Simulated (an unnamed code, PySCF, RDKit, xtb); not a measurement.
# Which structure has the formula CH2O2?, part 2 of 2

Given the formula CH2O2 and nothing else, which arrangement of the atoms is the most stable in the gas at 298.15 K, and what are its properties?

xtb, the unnamed code and PySCF; isolated molecules.

### Step 13. Frequencies after a tight-binding relaxation (GFN2-xTB)

Input file start.xyz:

```xyz
5
c030a
C     -1.294745     0.238941    -0.040514
O     -1.754312     0.995098     0.770899
O     -1.817148    -0.952237    -0.366207
H     -0.373669     0.413172    -0.638399
H     -2.618443    -1.063059     0.178669
```

Launch:

```bash
xtb start.xyz --gfn 2 --ohess tight
```

Output, cut to the lines that bear on the results:

```text
* xtb version 6.7.1
[...]
          :  # basis functions                  14          :
[...]
          :  # electrons                        18          :
[...]
          :  Hamiltonian                  GFN2-xTB          :
[...]
          :  net charge                          0          :
          :  unpaired electrons                  0          :
[...]
   *** convergence criteria satisfied after 10 iterations ***
[...]
   *** GEOMETRY OPTIMIZATION CONVERGED AFTER 6 ITERATIONS ***
[...]
   *** convergence criteria satisfied after 3 iterations ***
[...]
         ::                     SUMMARY                     ::
         :::::::::::::::::::::::::::::::::::::::::::::::::::::
         :: total energy             -11.283007166288 Eh    ::
         :: gradient norm              0.000374596565 Eh/a0 ::
         :: HOMO-LUMO gap              5.151454465227 eV    ::
         ::.................................................::
         :: SCC energy               -11.369761834762 Eh    ::
         :: -> isotropic ES            0.042262644156 Eh    ::
         :: -> anisotropic ES          0.002183113023 Eh    ::
         :: -> anisotropic XC         -0.001360086548 Eh    ::
         :: -> dispersion             -0.001200584058 Eh    ::
         :: repulsion energy           0.086754668474 Eh    ::
         :: add. restraining           0.000000000000 Eh    ::
         :: total charge               0.000000000000 e     ::
         :::::::::::::::::::::::::::::::::::::::::::::::::::::
[...]
         9        2.0000           -0.4431125             -12.0577 (HOMO)
        10                         -0.2538000              -6.9062 (LUMO)
[...]
     #   Z          covCN         q      C6AA      α(0)
     1   6 C        2.633     0.339    21.240     7.539
     2   8 O        0.856    -0.368    21.054     6.152
     3   8 O        1.659    -0.350    19.904     6.023
     4   1 H        0.923     0.041     2.432     2.439
     5   1 H        0.804     0.337     0.619     1.236
[...]
          | TOTAL ENERGY              -11.283007166288 Eh   |
          | TOTAL ENTHALPY            -11.246904476455 Eh   |
          | TOTAL FREE ENERGY         -11.275104106677 Eh   |
          | GRADIENT NORM               0.000374605603 Eh/α |
[...]
```

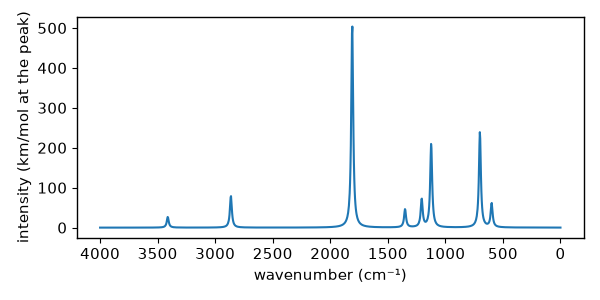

Harmonic infrared spectrum, unscaled, lines broadened by 10 cm⁻¹.

### Step 14. Electronic excitations (TD-B3LYP/def2-SVPD)

An in-house driver calls PySCF's response routines at TD-B3LYP/def2-SVPD; it has no typed input.

Output:

```text
coarse grid: 4504 points
cycle   1  E = -189.4469556839  dE =  4.949e-01  |g| = 8.849e-01  |ddm| = 2.589e+00
cycle   2  E = -188.9900787099  dE =  4.569e-01  |g| = 1.763e+00  |ddm| = 2.048e+00
cycle   3  E = -189.5792588870  dE = -5.892e-01  |g| = 3.074e-01  |ddm| = 1.551e+00
cycle   4  E = -189.5961464552  dE = -1.689e-02  |g| = 8.613e-02  |ddm| = 2.512e-01
cycle   5  E = -189.5974736384  dE = -1.327e-03  |g| = 1.229e-02  |ddm| = 6.604e-02
cycle   6  E = -189.5975061161  dE = -3.248e-05  |g| = 3.445e-03  |ddm| = 1.255e-02
cycle   7  E = -189.5975086497  dE = -2.534e-06  |g| = 7.230e-04  |ddm| = 3.322e-03
final grid: 44368 points
cycle   8  E = -189.6388953579  dE = -1.290e-05  |g| = 3.228e-03  |ddm| = 2.628e-02
cycle   9  E = -189.6388893155  dE =  6.042e-06  |g| = 6.511e-03  |ddm| = 6.718e-03
cycle  10  E = -189.6388972639  dE = -7.948e-06  |g| = 7.692e-04  |ddm| = 4.655e-03
cycle  11  E = -189.6388973837  dE = -1.197e-07  |g| = 1.743e-04  |ddm| = 6.631e-04
cycle  12  E = -189.6388973882  dE = -4.523e-09  |g| = 7.123e-05  |ddm| = 1.483e-04
cycle  13  E = -189.6388973892  dE = -9.834e-10  |g| = 7.435e-06  |ddm| = 5.688e-05
converged SCF energy = -189.6388973892

Static polarisability (au): isotropic 22.488, principal 16.101 24.053 27.308

Singlet excitations
state   eV       nm        f      main configurations
  1   5.7846    214.3   0.00084   H->L 1.00
  2   7.5642    163.9   0.03172   H->L+1 0.87, H-1->L 0.12
  3   8.3430    148.6   0.05184   H->L+2 0.97
  4   8.4889    146.1   0.00276   H-1->L+1 0.99
  5   8.6376    143.5   0.22470   H-1->L 0.76, H->L+1 0.11
  6   9.1331    135.8   0.00007   H-2->L 0.99
  7   9.4598    131.1   0.00081   H-1->L+2 0.99
  8   9.6182    128.9   0.08018   H->L+3 0.93

Triplet excitations (Tamm-Dancoff, eV): 5.2356 6.0314 7.3462
```

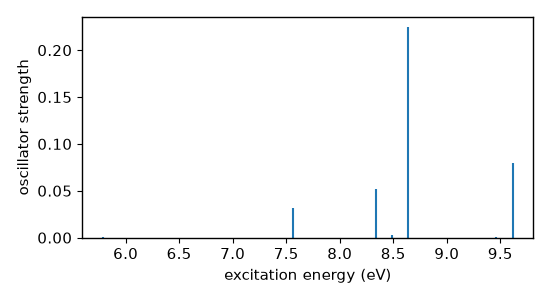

Vertical excitations as sticks.

The roots found:

| excited state | energy (eV) | strength |
| --- | --- | --- |
| 1 | 5.785 | 0.0008 |
| 2 | 7.564 | 0.0317 |
| 3 | 8.343 | 0.0518 |
| 4 | 8.489 | 0.0028 |
| 5 | 8.638 | 0.2247 |
| 6 | 9.133 | 0.0001 |
| 7 | 9.460 | 0.0008 |
| 8 | 9.618 | 0.0802 |

### Step 15. NMR shieldings (GIAO PBE0/pcSseg-1)

An in-house driver calls PySCF's response routines at GIAO PBE0/pcSseg-1; it has no typed input.

Output:

```text
coarse grid: 4504 points
cycle   1  E = -189.3683272887  dE =  5.032e-01  |g| = 8.652e-01  |ddm| = 1.880e+00
cycle   2  E = -189.0537124734  dE =  3.146e-01  |g| = 1.563e+00  |ddm| = 1.297e+00
cycle   3  E = -189.4931547434  dE = -4.394e-01  |g| = 2.661e-01  |ddm| = 9.476e-01
cycle   4  E = -189.5052454384  dE = -1.209e-02  |g| = 7.132e-02  |ddm| = 1.703e-01
cycle   5  E = -189.5060886979  dE = -8.433e-04  |g| = 1.208e-02  |ddm| = 3.765e-02
cycle   6  E = -189.5061187852  dE = -3.009e-05  |g| = 3.241e-03  |ddm| = 9.051e-03
cycle   7  E = -189.5061208034  dE = -2.018e-06  |g| = 6.179e-04  |ddm| = 2.187e-03
final grid: 44368 points
cycle   8  E = -189.5434276220  dE = -3.680e-06  |g| = 9.678e-03  |ddm| = 1.000e-02
cycle   9  E = -189.5433960827  dE =  3.154e-05  |g| = 1.646e-02  |ddm| = 1.177e-02
cycle  10  E = -189.5434426690  dE = -4.659e-05  |g| = 2.004e-03  |ddm| = 8.197e-03
cycle  11  E = -189.5434433848  dE = -7.157e-07  |g| = 1.308e-04  |ddm| = 1.046e-03
cycle  12  E = -189.5434433878  dE = -3.023e-09  |g| = 2.304e-05  |ddm| = 8.476e-05
cycle  13  E = -189.5434433879  dE = -1.091e-10  |g| = 6.832e-06  |ddm| = 2.164e-05
converged SCF energy = -189.5434433879

GIAO shielding tensors (ppm)
atom      isotropic    diamagn.    paramagn.     s11        s22        s33       span
  0 C       20.196     250.846    -230.650    -86.754     66.541     80.800    167.555
  1 O     -120.458     398.289    -518.747   -373.121   -242.607    254.354    627.475
  2 O      112.826     390.062    -277.235    -58.191    149.481    247.189    305.379
  3 H       23.576      29.102      -5.526     20.238     23.535     26.955      6.718
  4 H       25.326      28.841      -3.515     20.729     23.268     31.980     11.251
```

Isotropic shieldings, averaged over atoms that the bond graph makes equivalent (absolute, not shifts):

```
atoms  shielding (ppm)
   C1             20.2
   O2           -120.5
   O3            112.8
   H4            23.58
   H5            25.33
```

### Step 16. The cation at the same geometry (PBE0/def2-TZVPD)

Input file input.yaml:

```yaml
crystal:
  periodic: [false, false, false]
  atoms:
    - symbol: C
      position_ang: [-1.294745, 0.238941, -0.040514]
    - symbol: O
      position_ang: [-1.754312, 0.995098, 0.770899]
    - symbol: O
      position_ang: [-1.817148, -0.952237, -0.366207]
    - symbol: H
      position_ang: [-0.373669, 0.413172, -0.638399]
    - symbol: H
      position_ang: [-2.618443, -1.063059, 0.178669]
basis:
  gaussian:
    orbitals: def2-TZVPD
total_charge: 1
magnetization:
  spin_polarized: true
  initial_magnetization: 1
hamiltonian:
  xc: pbe0
```

Launch:

```bash
dft run input.yaml --threads 1 --pin off --max-ram 2610MiB --events-out events.jsonl --progress --plain --runs-dir runs
```

Output:

```text
Warning: RAYON_NUM_THREADS=1 ignored (pool sized by the plan → 1); use --threads N
[... 2 set-up lines as earlier in the session ...]
  parameter a = 0.25
  parameter kappa = 0.804
  parameter beta = 0.06672455060314922
  exchange = (1 - a)*pbe_x(kappa = kappa, mu = beta*pi^2/3) + a*exact_x
  correlation = pbe_c(beta = beta)
644 factors; their error is unknown
mean field evaluation 1: about -5140.7827 eV, gradient 5.1e1 eV
mean field evaluation 2: about -5132.4040 eV, gradient 7.0e1 eV
mean field evaluation 4: about -5148.9020 eV, gradient 6.4e0 eV
mean field evaluation 8: about -5149.0567 eV, gradient 1.3e-1 eV
mean field evaluation 16: about -5149.0647 eV, gradient 3.8e-4 eV
mean field -5149.06472139 eV, -189.2246383498 hartree, gradient 2.3e-5 eV, S^2 0.756625; 2 other end points of the search recorded, 0 dependent functions left out
reference -5149.06474642 eV, -189.2246392697 hartree; 12, 11 occupied and 123, 124 virtual orbitals, 644 factors
Total energy: -5149.06474642 eV, -189.2246392697 hartree
```

Run time: 12 s. Hardware: 1 thread of AMD EPYC (Zen 3), shared host.

Difference from the parent: 11.34 eV.

### Step 17. The anion at the same geometry (PBE0/def2-TZVPD)

Input file input.yaml:

```yaml
crystal:
  periodic: [false, false, false]
  atoms:
    - {symbol: C, position_ang: [-1.294745, 0.238941, -0.040514]}
    - {symbol: O, position_ang: [-1.754312, 0.995098, 0.770899]}
    - {symbol: O, position_ang: [-1.817148, -0.952237, -0.366207]}
    - {symbol: H, position_ang: [-0.373669, 0.413172, -0.638399]}
    - {symbol: H, position_ang: [-2.618443, -1.063059, 0.178669]}
basis:
  gaussian:
    orbitals: def2-TZVPD
total_charge: -1
magnetization:
  spin_polarized: true
  initial_magnetization: 1
hamiltonian:
  xc: {name: PBE0}
scf:
  lower_state_search: off
```

Launch:

```bash
dft run input.yaml --threads 1 --pin off --max-ram 2610MiB --events-out events.jsonl --progress --plain --runs-dir runs
```

Output, cut to the lines that bear on the results:

```text
Warning: RAYON_NUM_THREADS=1 ignored (pool sized by the plan → 1); use --threads N
[... 2 set-up lines as earlier in the session ...]
[...]
644 factors; their error is unknown
[...]
a density is far from that of the atoms, so the factors are made again for it
956 factors; integrals over basis functions are off by at most 9.3e-4 eV
[...]
mean field -5159.34942779 eV, -189.6025943385 hartree, gradient 6.5e-6 eV, S^2 0.750128; 0 other end points of the search recorded, 0 dependent functions left out
reference -5159.34944994 eV, -189.6025951528 hartree; 13, 12 occupied and 122, 123 virtual orbitals, 956 factors
Total energy: -5159.34944994 eV, -189.6025951528 hartree
Checks for a lower state left out: stability, starts, cluster_reference, orbital_swaps, neighbouring_geometries, increment
```

It took 12 s on 1 thread of AMD EPYC (Zen 3), shared host.

Parent less the species with the added electron: -1.06 eV. The extra electron isn't bound at this geometry, so the number measures the basis, not the molecule.

### Step 18. The triplet at the same geometry (PBE0/def2-TZVPD)

Edit input.yaml of step 17 so:

```diff
@@ -9,11 +9,4 @@
 basis:
-  gaussian:
-    orbitals: def2-TZVPD
-total_charge: -1
-magnetization:
-  spin_polarized: true
-  initial_magnetization: 1
-hamiltonian:
-  xc: {name: PBE0}
-scf:
-  lower_state_search: off
+  gaussian: {orbitals: def2-TZVPD}
+magnetization: {spin_polarized: true, initial_magnetization: 2}
+hamiltonian: {xc: pbe0}
```

Launch:

```bash
dft run input.yaml --threads 1 --pin off --max-ram 2610MiB --events-out events.jsonl --progress --plain --runs-dir runs
```

Output, cut to the lines that bear on the results:

```text
Warning: RAYON_NUM_THREADS=1 ignored (pool sized by the plan → 1); use --threads N
[... 7 set-up lines as earlier in the session ...]
644 factors; their error is unknown
mean field evaluation 1: about -5151.9557 eV, gradient 3.0e1 eV
mean field evaluation 2: about -5150.2955 eV, gradient 3.8e1 eV
mean field evaluation 4: about -5155.1954 eV, gradient 2.1e0 eV
mean field evaluation 8: about -5155.2277 eV, gradient 2.6e-1 eV
mean field evaluation 16: about -5155.2279 eV, gradient 9.8e-5 eV
mean field evaluation 32: about -5155.2140 eV, gradient 1.7e0 eV
mean field -5155.22788051 eV, -189.4511302698 hartree, gradient 6.8e-6 eV, S^2 2.006702; 2 other end points of the search recorded, 0 dependent functions left out
reference -5155.22791567 eV, -189.4511315618 hartree; 13, 11 occupied and 122, 124 virtual orbitals, 644 factors
Total energy: -5155.22791567 eV, -189.4511315618 hartree
```

Wall time 14 s (1 thread of AMD EPYC (Zen 3), shared host).

It lies 5.18 eV above the singlet.

### Step 19. Stability of the closed-shell solution (PBE0/def2-SVP)

Input file geometry.xyz:

```xyz
5
CH2O2
C     -1.294745     0.238941    -0.040514
O     -1.754312     0.995098     0.770899
O     -1.817148    -0.952237    -0.366207
H     -0.373669     0.413172    -0.638399
H     -2.618443    -1.063059     0.178669
```

Input file calc.py:

```python
from pyscf import gto, dft

mol = gto.Mole()
mol.atom = 'geometry.xyz'
mol.max_memory = 1860
mol.basis = 'def2-svp'
mol.verbose = 3
mol.build()

calc0 = dft.RKS(mol, xc='pbe0')
calc0 = calc0.density_fit(auxbasis='def2-universal-jkfit')
calc0.grids.level = 3
calc0.max_cycle = 100
calc0.kernel()
if not calc0.converged:
    calc0 = calc0.newton().run(calc0.mo_coeff, calc0.mo_occ)

e_final = calc0.e_tot
print(f'total energy: {e_final:.8f} hartree')
mo_i, mo_e, stable_i, stable_e = calc0.stability(internal=True, external=True, return_status=True)
print('stable: internal', stable_i, 'external', stable_e)
```

Launch:

```bash
OMP_NUM_THREADS=1 python calc.py
```

Output:

```text
converged SCF energy = -189.415697445772
total energy: -189.41569745 hartree
<class 'pyscf.df.df_jk.DFRKS'> wavefunction is stable in the internal stability analysis
<class 'pyscf.df.df_jk.DFRKS'> wavefunction is stable in the real -> complex stability analysis
<class 'pyscf.df.df_jk.DFRKS'> wavefunction is stable in the RHF/RKS -> UHF/UKS stability analysis
stable: internal True external True
```

### Step 20. What came out

What follows sums up all 2 parts.

```
                                                     quantity                                                                  value
                                       lowest structure found                                                      O=CO, singlet, Cs
                                                next finalist                              O[C]O, singlet, 41.3 kcal/mol higher in G
                    share at equilibrium, among the finalists                                                                100.0 %
                                                       funnel  8 starts, 6 minima at GFN2-xTB, 5 screening runs, 3 relaxed, 3 ranked
harmonic wavenumbers, lowest and highest (r2SCAN-D4/def2-SVP)                                                      638 and 3716 cm⁻¹
                          rotational constants, same geometry                                             2.576, 0.4033, 0.3487 cm⁻¹
                              dipole moment (PBE0/def2-TZVPD)                                                                 1.56 D
                                HOMO energy (PBE0/def2-TZVPD)                                                               -8.62 eV
                                LUMO energy (PBE0/def2-TZVPD)                                                               -0.34 eV
                              HOMO–LUMO gap (PBE0/def2-TZVPD)                                                                8.29 eV
                       lowest excitation (TD-B3LYP/def2-SVPD)                                                    5.78 eV (f = 0.001)
                 strongest of the states computed, same level                                                    8.64 eV (f = 0.225)
          lowest triplet excitation, same level, Tamm-Dancoff                                                                5.24 eV
                                   vertical ionisation energy                                                               11.34 eV
                                   vertical electron affinity                     -1.06 eV (unbound: the value depends on the basis)
                                vertical triplet less singlet                                                               +5.18 eV
```

What this shows: The search ends on `O=CO`. The margin of 41.3 kcal/mol over the next finalist is beyond the usual error of the last level; it says nothing of structures that weren't ranked. HF/STO-3G, r2SCAN-D4/def2-SVP, r2SCAN-D4/def2-SVP, relaxed, HF/def2-TZVPP and MP2/def2-TZVPP already put its bonding pattern lowest among the structures in one piece. A measured dipole moment is 1.41 D (NIST CCCBDB Release 22 (SRD 101), experimental dipoles). The calculated dipole moment of 1.56 D is off by +0.15 D. 2 values of this kind are on record (1.41 to 3.79 D); this one was drawn at random. Measured ionisation energy: 11.33 eV (a printed reference work, data compilation); the calculated vertical ionisation energy, 11.34 eV, differs by +0.01 eV. Unless marked vertical, the measured value is likely adiabatic, which lies below the vertical one, so the like-for-like miss differs. Measured bands beside the harmonic value that lies nearest after scaling by 0.96 (printed unscaled): 1398 cm⁻¹ (molecule solution; “Facile Carbon Fixation to Performic Acids by Water-Sealed Dielectric Barrier Discharge”, 2015, pmc:4593949), calculated 1404 cm⁻¹; 1685 cm⁻¹ (15 K; molecule matrix; “Processing of formic acid-containing ice by heavy and energetic cosmic ray analogues”, 2014, arxiv:1411.1991), calculated 1865 cm⁻¹; 2932 cm⁻¹ (15 K; molecule matrix; “Processing of formic acid-containing ice by heavy and energetic cosmic ray analogues”, 2014, arxiv:1411.1991), calculated 3034 cm⁻¹; 3637 cm⁻¹ (“Stretching of cis-formic acid: warm-up and cool-down as molecular work-out”, 2019, pmc:6598513), calculated 3716 cm⁻¹. The calculated values lie +0.5 to +10.7 % away; anharmonicity is left out, and bands are matched by nearness alone, so a match can be wrong and a large miss can look smaller than it is. Of 20 measured bands 4 are shown: one to each calculated mode, the highest modes. Lowest found is not proven lowest: the search is finite, and each finalist counts with one conformer.
